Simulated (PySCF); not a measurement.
# HBr (hydrogen bromide): TPSS/cc-pVTZ

What is the vertical singlet–triplet gap of HBr (hydrogen bromide) at TPSS/cc-pVTZ? Input form: a Python script.

The results are computed with PySCF 2.14.0.

4 further runs of the same task are left out: 4 set aside as unsound or not needed. Runs told in other sessions of the task aren't counted.

**Experimental background.**

Compiled equilibrium bond lengths of gaseous HBr are 0.1414 nm from spectroscopy [12] and 1.4145 Å from microwave spectroscopy [14]; a bond length of 1.41 Å is also tabulated [13]. Rotational constants were obtained from infrared line positions of the gas in an absorption cell, with a grating spectrometer that fully separated the lines of the two bromine isotopes [8]. For H⁷⁹Br, B₀ is 8.3516 ± 0.0001 cm⁻¹ and B₁ is 8.1190 ± 0.0001 cm⁻¹; for H⁸¹Br they are 8.3490 ± 0.0002 and 8.1165 ± 0.0002 cm⁻¹ [8]. The derived equilibrium constant of H⁷⁹Br, Bₑ = 8.4678 ± 0.0001 cm⁻¹ [8], is the one that corresponds to a calculated minimum-energy geometry. A compiled B of 8.46 cm⁻¹ [7] lies close to this equilibrium constant and well above B₀. The same infrared study places the fundamental of H⁷⁹Br at 2558.939 ± 0.001 cm⁻¹, and the first overtone at 5027.378 cm⁻¹ for H⁷⁹Br and 5026.636 cm⁻¹ for H⁸¹Br [8]. It also quotes a third overtone of H⁷⁹Br at 9694.495 cm⁻¹ from earlier photographic work [8]. Anharmonic analysis of the band centres gives a harmonic frequency ωₑ of 2649.855 cm⁻¹ for H⁷⁹Br [8]. Anharmonicity thus lowers the fundamental by about 91 cm⁻¹, and a harmonic calculation belongs beside ωₑ. Of the compiled stretching frequencies, 2558 cm⁻¹ for the vapour [18] matches the fundamental and 2650 cm⁻¹ [12] the harmonic value.

The compiled dissociation energies are 87.5 kcal/mol at 298 K [1], 87 kcal/mol [3] and 362 kJ/mol [2], which agree to within about 4 kJ/mol. A static well depth computed without spin-orbit coupling lies higher than the dissociation energy at absolute zero for two reasons: the zero-point energy of the molecule takes away about 16 kJ/mol, and the spin-orbit stabilisation of the free bromine atom about 15 kJ/mol more. At 298 K, thermal enthalpy restores about 4 kJ/mol. The enthalpy of formation of the gas from the elements is compiled as −36.2 kJ/mol [4, 5] and as −8.66 kcal/mol [6], the same value in different units; at 298 K the reference state of bromine is the liquid, so a calculation that starts from gaseous Br₂ must also include its vaporisation. The permanent dipole moment is compiled as 2.74 × 10⁻³⁰ C m [9], 0.82 D [10] and 0.827 D [11], which agree to about one per cent. Mean polarisability volumes are 3.49 Å³ from molar refraction [16], 3.58 × 10⁻²⁴ cm³ in an older compilation [15] and 3.61 × 10⁻²⁴ cm³ [17]; 1 Å³ equals 10⁻²⁴ cm³, so these values span 0.12 Å³. For the deuterated molecule DBr, the magnitude of the ⁷⁹Br nuclear quadrupole coupling is compiled as 533 MHz [19]. Comparison with a computed electric field gradient also requires the quadrupole moment of the ⁷⁹Br nucleus.

Sources

[1] a printed reference work, on bond dissociation energies of gaseous molecules
[2] a printed reference work, on chemical bonds, bond energies and intermolecular forces
[3] a printed reference work, on electronegativity, bond polarity and oxidation numbers
[4] a printed reference work, on thermochemical and physical properties of inorganic compounds
[5] a printed reference work, on standard thermodynamic data of elements and compounds
[6] a printed reference work, on heats and free energies of formation of compounds
[7] a printed reference work, on rotational energy levels and spectroscopy of linear molecules
[8] "Infrared Spectrum of Hydrobromic Aid" (1960, doi:10.6028/jres.064A.039)
[9] a printed reference work, on preparation and properties of halogens and hydrogen halides
[10] a printed reference work, on bond lengths and dipole moments of small molecules
[11] a printed reference work, on permittivity and dipole moments of gases
[12] a printed reference work, on molecular spectroscopy data for small molecules
[13] a printed reference work, on bond energies and bond lengths of simple molecules
[14] a printed reference work, on bond lengths and angles of gas-phase inorganic molecules
[15] a printed reference work, on heats of formation and intermolecular forces of molecules
[16] a printed reference work, on dipole moments and polarizabilities of small molecules
[17] a printed reference work, on molecular dipole moments, polarizabilities and electron affinities
[18] a printed reference work, on XH stretching frequencies of simple hydrides
[19] a printed reference work, on nuclear quadrupole coupling in diatomic halides

The runs below aren't set against these values.

### 1 The structure to begin with

HBr: 2 atoms, total charge 0, spin state singlet. As SMILES, `Br`. The coordinates come from a GFN2-xTB relaxation.

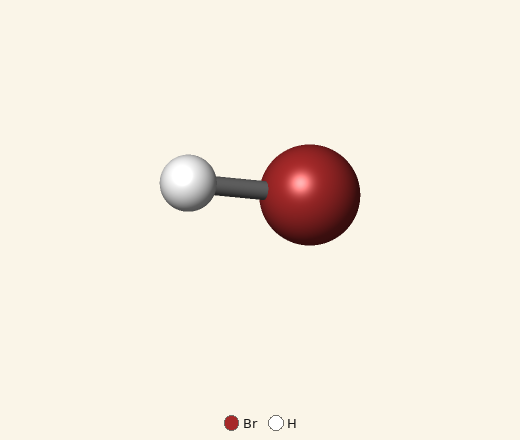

Viewed from a chosen angle; bromine red, hydrogen white.

### 2 The energy at TPSS/cc-pVTZ

Contents of input.py:

```python
from pyscf import gto, dft

mol = gto.Mole()
mol.atom = '''
Br    -1.124198     0.406197    -0.568505
H      1.124198    -0.406197     0.568505
'''
mol.max_memory = 1860
mol.unit = 'bohr'
mol.basis = 'cc-pvtz'
mol.charge = 0
mol.verbose = 4
mol.build()

calc0 = dft.RKS(mol)
calc0.xc = 'tpss'
calc0.grids.level = 5
calc0.conv_tol = 1e-10
calc0.kernel()
if not calc0.converged:
    calc0 = calc0.newton().run(calc0.mo_coeff, calc0.mo_occ)

energy = calc0.e_tot
print('Final energy', energy)
```

On the command line:

```console
$ OMP_NUM_THREADS=1 python input.py
```

The log of the run:

```text
PySCF version 2.14.0

[INPUT] num. atoms = 2
[INPUT] num. electrons = 36
[INPUT] charge = 0
[INPUT] spin (= nelec alpha-beta = 2S) = 0
[INPUT] symmetry False subgroup None
[INPUT] Mole.unit = bohr
[INPUT] Symbol           X                Y                Z      unit          X                Y                Z       unit  Magmom
[INPUT]  1 Br    -0.594899962162   0.214950195544  -0.300839890294 AA   -1.124198000000   0.406197000000  -0.568505000000 Bohr   0.0
[INPUT]  2 H      0.594899962162  -0.214950195544   0.300839890294 AA    1.124198000000  -0.406197000000   0.568505000000 Bohr   0.0

nuclear repulsion = 13.2211468360671
number of shells = 16
number of NR pGTOs = 127
number of NR cGTOs = 57
basis = cc-pvtz
ecp = {}

******** <class 'pyscf.dft.rks.RKS'> ********
method = RKS
initial guess = minao
damping factor = 0
level_shift factor = 0
DIIS = <class 'pyscf.scf.diis.CDIIS'>
diis_start_cycle = 1
diis_space = 8
diis_damp = 0
SCF conv_tol = 1e-10
SCF conv_tol_grad = None
SCF max_cycles = 50
direct_scf = True
direct_scf_tol = 1e-13
XC library pyscf.dft.libxc version 7.0.0
    S. Lehtola, C. Steigemann, M. J.T. Oliveira, and M. A.L. Marques.,  SoftwareX 7, 1–5 (2018)
XC functionals = tpss
    J. Tao, J. P. Perdew, V. N. Staroverov, and G. E. Scuseria.,  Phys. Rev. Lett. 91, 146401 (2003)
    J. Tao, J. P. Perdew, V. N. Staroverov, and G. E. Scuseria.,  Phys. Rev. Lett. 91, 146401 (2003)
radial grids:
    Treutler-Ahlrichs [JCP 102, 346 (1995); DOI:10.1063/1.469408] (M4) radial grids

becke partition: Becke, JCP 88, 2547 (1988); DOI:10.1063/1.454033
pruning grids: <function nwchem_prune>
grids dens level: 5
symmetrized grids: False
atomic radii adjust function: <function treutler_atomic_radii_adjust>
small_rho_cutoff = 0
Set gradient conv threshold to 1e-05
Initial guess from minao.
tot grids = 68280
init E= -2573.66791251716
  HOMO = -0.305060444444063  LUMO = -0.0356938076080029  gap/eV = 7.32984
cycle= 1 E= -2574.70613547194  delta_E= -1.04  |g|= 0.26  |ddm|= 1.12
  HOMO = -0.266967729609996  LUMO = -0.0339116787538094  gap/eV = 6.34178
cycle= 2 E= -2574.70967840803  delta_E= -0.00354  |g|= 0.147  |ddm|= 0.294
  HOMO = -0.277917050737982  LUMO = -0.0293056037905384  gap/eV = 6.76506
cycle= 3 E= -2574.71278446065  delta_E= -0.00311  |g|= 0.0413  |ddm|= 0.132
  HOMO = -0.27710555396898  LUMO = -0.0309421757314956  gap/eV = 6.69845
cycle= 4 E= -2574.71331956779  delta_E= -0.000535  |g|= 0.00294  |ddm|= 0.0316
  HOMO = -0.277974232768141  LUMO = -0.0312623562994601  gap/eV = 6.71337
cycle= 5 E= -2574.71332086317  delta_E= -1.3e-06  |g|= 0.0014  |ddm|= 0.0034
  HOMO = -0.277708637597331  LUMO = -0.0311557349140319  gap/eV = 6.70905
cycle= 6 E= -2574.71332128107  delta_E= -4.18e-07  |g|= 6.87e-05  |ddm|= 0.00119
  HOMO = -0.277714225286214  LUMO = -0.0311565449592228  gap/eV = 6.70918
cycle= 7 E= -2574.71332128258  delta_E= -1.51e-09  |g|= 1.54e-06  |ddm|= 6.5e-05
  HOMO = -0.277713838701396  LUMO = -0.0311562063254263  gap/eV = 6.70917
cycle= 8 E= -2574.71332128258  delta_E= 5e-12  |g|= 2.73e-07  |ddm|= 1.55e-06
  HOMO = -0.277713948012771  LUMO = -0.031156321326602  gap/eV = 6.70917
Extra cycle  E= -2574.71332128257  delta_E= 5.46e-12  |g|= 2.22e-07  |ddm|= 4.67e-07
converged SCF energy = -2574.71332128257
Final energy -2574.7133212825697
```

It took 2.1 s on 1 thread of AMD EPYC 9R45 (Zen 5), shared host; peak memory 0.3 GiB.

### 3 The triplet at the same level

Contents of run.py:

```python
from pyscf import gto, dft

mol = gto.M(
    atom='''
Br    -1.124198     0.406197    -0.568505
H      1.124198    -0.406197     0.568505
''',
    spin=2,
    verbose=3,
    basis='cc-pvtz',
    max_memory=1860,
    unit='bohr',
)

mf = dft.UKS(mol)
mf.xc = 'tpss'
mf.conv_tol = 1e-10
mf.grids.level = 5
mf.kernel()
if not mf.converged:
    mf = mf.newton().run(mf.mo_coeff, mf.mo_occ)

e_final = mf.e_tot
print('E = %.10f Eh' % e_final)
```

On the command line:

```console
$ OMP_NUM_THREADS=1 python run.py
```

The log of the run:

```text
WARN: HOMO -0.0356938076080011 >= LUMO -0.305060444444063

WARN: HOMO -0.0750341258681075 >= LUMO -0.341056848944794

WARN: HOMO -0.0694496867415948 >= LUMO -0.299588490969598

WARN: HOMO -0.071788032781936 >= LUMO -0.298566989123594

WARN: HOMO -0.0720556061304602 >= LUMO -0.297501526716591

WARN: HOMO -0.0715380985981673 >= LUMO -0.297195942543758

WARN: HOMO -0.0716406452069647 >= LUMO -0.29727213983747

WARN: HOMO -0.0716198175641694 >= LUMO -0.29724056464899

WARN: HOMO -0.0716219450239839 >= LUMO -0.297246277194873

WARN: HOMO -0.0716218547651835 >= LUMO -0.297244968902657

converged SCF energy = -2574.47820025515  <S^2> = 2.0038094  2S+1 = 3.0025385
E = -2574.4782002552 Eh
```

Run time: 3.6 s. Hardware: 1 thread of AMD EPYC 9R45 (Zen 5), shared host; peak memory 0.32 GiB.

### 4 What came out

Level: TPSS/cc-pVTZ.

| quantity | value |
| --- | --- |
| singlet: total energy | -2574.71332 Eh |
| singlet: dipole moment | 0.91 D |
| singlet: HOMO energy | -7.56 eV |
| singlet: LUMO energy | -0.85 eV |
| singlet: HOMO–LUMO gap | 6.71 eV |
| triplet: total energy | -2574.47820 Eh |
| triplet: dipole moment | 1.28 D |
| triplet: HOMO energy (highest over α and β) | -1.95 eV |
| triplet: ⟨S²⟩ | 2.004 |
| vertical energy of the triplet above the singlet | 6.398 eV |

**Reading.** At this shape the triplet lies 6.40 eV (617 kJ/mol) above the singlet.
